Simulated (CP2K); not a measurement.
# Pade/SZV-MOLOPT-SR-GTH (core potential) run of HNO2 (nitrous acid)

What is the vertical singlet–triplet gap of HNO2 (nitrous acid) at Pade/SZV-MOLOPT-SR-GTH (core potential)? 

The calculation is run with CP2K 2026.2.

2 further runs of the same task are left out: 2 set aside as unsound or not needed.

**What is known from experiment.**

Nitrous acid has planar trans and cis conformers, which need separate calculations. For the ideal gas at 0 K, a reference work gives formation enthalpies from the elements of $-17.37 \pm 0.32$ kcal/mol (trans) and $-16.85 \pm 0.32$ kcal/mol (cis) [1]. Another compilation gives $-78.66$ and $-76.57$ kJ/mol, respectively, for the gas [2]; these fit room temperature rather than 0 K, since the thermal shift makes the formation enthalpy more negative by roughly 6 kJ/mol. Both place trans lower, by $0.52$ kcal/mol [1] and $2.09$ kJ/mol [2]. Zero-point energy makes the 0 K formation enthalpies less negative than static reaction energies, by roughly 5 kcal/mol. The total dipole moment of the gas-phase cis conformer is compiled as $1.423$ D [4].

Infrared spectra were taken at 11 K in solid argon, on material sublimed from electron-irradiated ice and redeposited with the argon; both conformers were identified by comparison with literature band positions [3]. The trans lines include the O–H stretch at $3568.4$ cm$^{-1}$, the N=O stretch at $1688.1$ cm$^{-1}$ and, as the lower member of a close pair, the N–O–H bend at $1263.8$ cm$^{-1}$ [3]. For cis, the N=O stretch lies at $1632.8$ cm$^{-1}$ and the N–O stretch at $850.2$ cm$^{-1}$ [3]. These are anharmonic fundamentals of a molecule held in a matrix. A harmonic calculation should place the O–H stretch higher, by roughly 200 cm$^{-1}$, mostly through anharmonicity, with a smaller contribution from the lowering of this mode by argon.

Sources

[1] a printed reference work, on enthalpies of formation of small gas molecules
[2] a printed reference work, on thermochemical data and chemical exergy of inorganic compounds
[3] "VIZSLA -- Versatile Ice Zigzag Sublimation Setup for Laboratory Astrochemistry" (2021, arXiv:2107.00445)
[4] a printed reference work, on electric dipole moments of small molecules

The runs below aren't set against these values.

### 1 The system as given

The species is HNO2 (4 atoms), meant as a singlet with charge 0. As SMILES, `O=NO`. The coordinates come from a PBE0-D4/def2-TZVP relaxation.

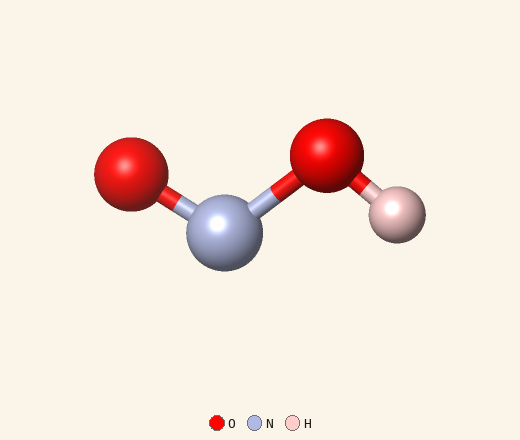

The structure, seen from a chosen angle (oxygen red, nitrogen light blue, hydrogen pink).

### 2 A single-point energy at Pade/SZV-MOLOPT-SR-GTH (core potential)

calc.inp

```
&GLOBAL
  PROJECT calc
  RUN_TYPE ENERGY
  PRINT_LEVEL MEDIUM
&END GLOBAL

&FORCE_EVAL
  METHOD Quickstep
  &DFT
    BASIS_SET_FILE_NAME BASIS_MOLOPT
    POTENTIAL_FILE_NAME GTH_POTENTIALS
    &QS
      METHOD GPW
      EPS_DEFAULT 1.0E-10
    &END QS
    &MGRID
      CUTOFF 400
      REL_CUTOFF 50
      NGRIDS 4
    &END MGRID
    &POISSON
      PERIODIC NONE
      POISSON_SOLVER MULTIPOLE
    &END POISSON
    &SCF
      SCF_GUESS ATOMIC
      EPS_SCF 1.0E-06
      MAX_SCF 100
      ADDED_MOS 5
      &DIAGONALIZATION
        ALGORITHM STANDARD
      &END DIAGONALIZATION
      &MIXING
        METHOD PULAY_MIXING
        ALPHA 0.3
        NBUFFER 8
      &END MIXING
    &END SCF
    &XC
      &XC_FUNCTIONAL PADE
      &END XC_FUNCTIONAL
    &END XC
    &PRINT
      &MOMENTS
        PERIODIC F
        REFERENCE COM
        MAX_MOMENT 1
      &END MOMENTS
      &MO ON
        ENERGIES T
        OCCUPATION_NUMBERS T
        NDIGITS 6
        &EACH
          QS_SCF 0
        &END EACH
        ADD_LAST NUMERIC
      &END MO
      &HIRSHFELD OFF
      &END HIRSHFELD
    &END PRINT
  &END DFT
  &SUBSYS
    &CELL
      ABC 7.8 7.9 9.8
      PERIODIC NONE
    &END CELL
    &COORD
      O      4.292395     3.989600     6.279620
      N      4.198895     3.522970     5.219730
      O      3.516095     4.377030     4.349710
      H      3.507605     3.879880     3.520380
    &END COORD
    &KIND O
      BASIS_SET SZV-MOLOPT-SR-GTH-q6
      POTENTIAL GTH-PADE-q6
    &END KIND
    &KIND N
      BASIS_SET SZV-MOLOPT-SR-GTH-q5
      POTENTIAL GTH-PADE-q5
    &END KIND
    &KIND H
      BASIS_SET SZV-MOLOPT-SR-GTH-q1
      POTENTIAL GTH-PADE-q1
    &END KIND
  &END SUBSYS
&END FORCE_EVAL
```

Run with:

```
$ OMP_NUM_THREADS=1 cp2k.psmp calc.inp > calc.out
```

The program printed:

```text
CP2K| version string:                                       CP2K version 2026.2
[...]
 GLOBAL| Method name                                                        CP2K
[...]
 GLOBAL| Run type                                                         ENERGY
[...]
 *** WARNING in qs_environment.F:2210 :: More added MOs requested than     ***
 *** available. The full set of unoccupied MOs will be used. Use           ***
 *** 'ADDED_MOS -1' to always use all available MOs and to get rid of this ***
[...]
 DFT| Spin restricted Kohn-Sham (RKS) calculation                            RKS
 DFT| Multiplicity                                                             1
[...]
 DFT| Charge                                                                   0
[...]
 FUNCTIONAL| PADE:
 QS| Method:                                                                 GPW
[...]
 QS| Density cutoff [a.u.]:                                                200.0
[...]
 QS| Relative density cutoff [a.u.]:                                        25.0
[...]
                             - Atoms:                                          4
[...]
                             - Spherical basis functions:                     13
[...]
 Number of electrons:                                                         18
[...]
     1 NoMix/Diag. 0.30E+00    0.2     0.81630456       -42.3555996492 -4.24E+01
[...]
    16 Pulay/Diag. 0.30E+00    0.2     0.00000074       -42.1737002573  1.03E-06
  *** SCF run converged in    16 steps ***
[...]
  Overlap energy of the core charge distribution:               0.00000014128225
  Self energy of the core charge distribution:               -107.82189836990750
  Core Hamiltonian energy:                                     30.82727382037769
  Hartree energy:                                              44.35206224228155
  Exchange-correlation energy:                                 -9.53113809128861
  Total energy:                                               -42.17370025725461
[...]
                     Mulliken Population Analysis
 #  Atom  Element  Kind  Atomic population                           Net charge
       1     O        1          6.212603                             -0.212603
       2     N        2          4.816790                              0.183210
       3     O        1          6.400828                             -0.400828
       4     H        3          0.569780                              0.430220
 # Total charge                             18.000000                  0.000000
[...]
  Dipole moment [Debye]
    X= -0.3966139E+00 Y= -0.8685093E+00 Z= -0.2701147E+01  Total=      2.8649268
 ENERGY| Total FORCE_EVAL ( QS ) energy [hartree]            -42.173700257254609
[...]
```

Run time: 4.8 s. Hardware: 1 thread of Arm Neoverse V2, shared host; peak memory 0.79 GiB.

### 3 The triplet at the same level

run.inp

```
&global
   project run
   run_type ENERGY
   print_level MEDIUM
&end global

&force_eval
   method Quickstep
   &dft
      basis_set_file_name BASIS_MOLOPT
      potential_file_name GTH_POTENTIALS
      multiplicity 3
      lsd T
      &qs
         method GPW
         eps_default 1.0E-10
      &end qs
      &mgrid
         cutoff 400
         rel_cutoff 50
         ngrids 4
      &end mgrid
      &poisson
         periodic NONE
         poisson_solver MULTIPOLE
      &end poisson
      &scf
         scf_guess ATOMIC
         eps_scf 1.0E-06
         max_scf 80
         added_mos 3
         &diagonalization
            algorithm STANDARD
         &end diagonalization
         &mixing
            method BROYDEN_MIXING
            alpha 0.2
            nbuffer 4
         &end mixing
      &end scf
      &xc
         &xc_functional PADE
         &end xc_functional
      &end xc
      &print
         &moments
            periodic F
            reference COM
            max_moment 1
         &end moments
         &mo ON
            energies T
            occupation_numbers T
            ndigits 6
            &each
               qs_scf 0
            &end each
            add_last NUMERIC
         &end mo
         &hirshfeld OFF
         &end hirshfeld
      &end print
   &end dft
   &subsys
      &cell
         abc 7.8 7.9 9.8
         periodic NONE
      &end cell
      &coord
         O      0.413650     0.047230     1.437260
         N      0.320150    -0.419400     0.377370
         O     -0.362650     0.434660    -0.492650
         H     -0.371140    -0.062490    -1.321980
      &end coord
      &topology
         &center_coordinates
         &end center_coordinates
      &end topology
      &kind O
         basis_set SZV-MOLOPT-SR-GTH-q6
         potential GTH-PADE-q6
      &end kind
      &kind N
         basis_set SZV-MOLOPT-SR-GTH-q5
         potential GTH-PADE-q5
      &end kind
      &kind H
         basis_set SZV-MOLOPT-SR-GTH-q1
         potential GTH-PADE-q1
      &end kind
   &end subsys
&end force_eval
```

Run with:

```
$ OMP_NUM_THREADS=1 cp2k.psmp -i run.inp > run.out 2>&1
```

The program printed:

```text
CP2K| version string:                                       CP2K version 2026.2
[...]
 GLOBAL| Method name                                                        CP2K
[...]
 GLOBAL| Run type                                                         ENERGY
[...]
 DFT| Spin unrestricted (spin-polarized) Kohn-Sham calculation               UKS
 DFT| Multiplicity                                                             3
[...]
 DFT| Charge                                                                   0
[...]
 FUNCTIONAL| PADE:
 QS| Method:                                                                 GPW
[...]
 QS| Density cutoff [a.u.]:                                                200.0
[...]
 QS| Relative density cutoff [a.u.]:                                        25.0
[...]
                             - Atoms:                                          4
[...]
                             - Spherical basis functions:                     13
[...]
 Number of electrons:                                                         10
[...]
     1 NoMix/Diag. 0.20E+00    0.3     0.46770567       -42.3748572621 -4.24E+01
[...]
    50 Broy./Diag. 0.20E+00    0.5     0.00000048       -42.1053137996  3.66E-06
  *** SCF run converged in    50 steps ***
[...]
  Overlap energy of the core charge distribution:               0.00000014128225
  Self energy of the core charge distribution:               -107.82189836990750
  Core Hamiltonian energy:                                     31.12181093545737
  Hartree energy:                                              44.16765112335662
  Exchange-correlation energy:                                 -9.57287762975026
  Total energy:                                               -42.10531379956152
[...]
  Ideal and single determinant S**2 :                    2.000000       2.000509
[...]
                     Mulliken Population Analysis
 #  Atom  Element  Kind  Atomic population (alpha,beta) Net charge  Spin moment
       1     O        1         3.487063     2.711478    -0.198541     0.775585
       2     N        2         2.890711     1.932682     0.176607     0.958029
       3     O        1         3.343832     3.064397    -0.408229     0.279436
       4     H        3         0.278394     0.291443     0.430163    -0.013049
 # Total charge and spin       10.000000     8.000000    -0.000000     2.000000
[...]
  Dipole moment [Debye]
    X= -0.3504055E+00 Y= -0.1081761E+01 Z= -0.2894549E+01  Total=      3.1098878
 ENERGY| Total FORCE_EVAL ( QS ) energy [hartree]            -42.105313799561522
[...]
```

It took 26 s on 1 thread of Arm Neoverse V2, shared host; peak memory 0.92 GiB.

### 4 What came out

Level: Pade/SZV-MOLOPT-SR-GTH (core potential).

```
                                        quantity         value
                           singlet: total energy  -42.17370 Eh
                          singlet: dipole moment        2.86 D
                            singlet: HOMO energy      -6.40 eV
                            singlet: LUMO energy      -4.15 eV
                          singlet: HOMO–LUMO gap       2.26 eV
                           triplet: total energy  -42.10531 Eh
                          triplet: dipole moment        3.11 D
     triplet: HOMO energy (highest over α and β)      -4.34 eV
                                   triplet: ⟨S²⟩         2.001
vertical energy of the triplet above the singlet      1.861 eV
```

What this shows: At this shape the triplet lies 1.86 eV (180 kJ/mol) above the singlet. In a minimal basis such a difference can be off by several eV, whatever the method.
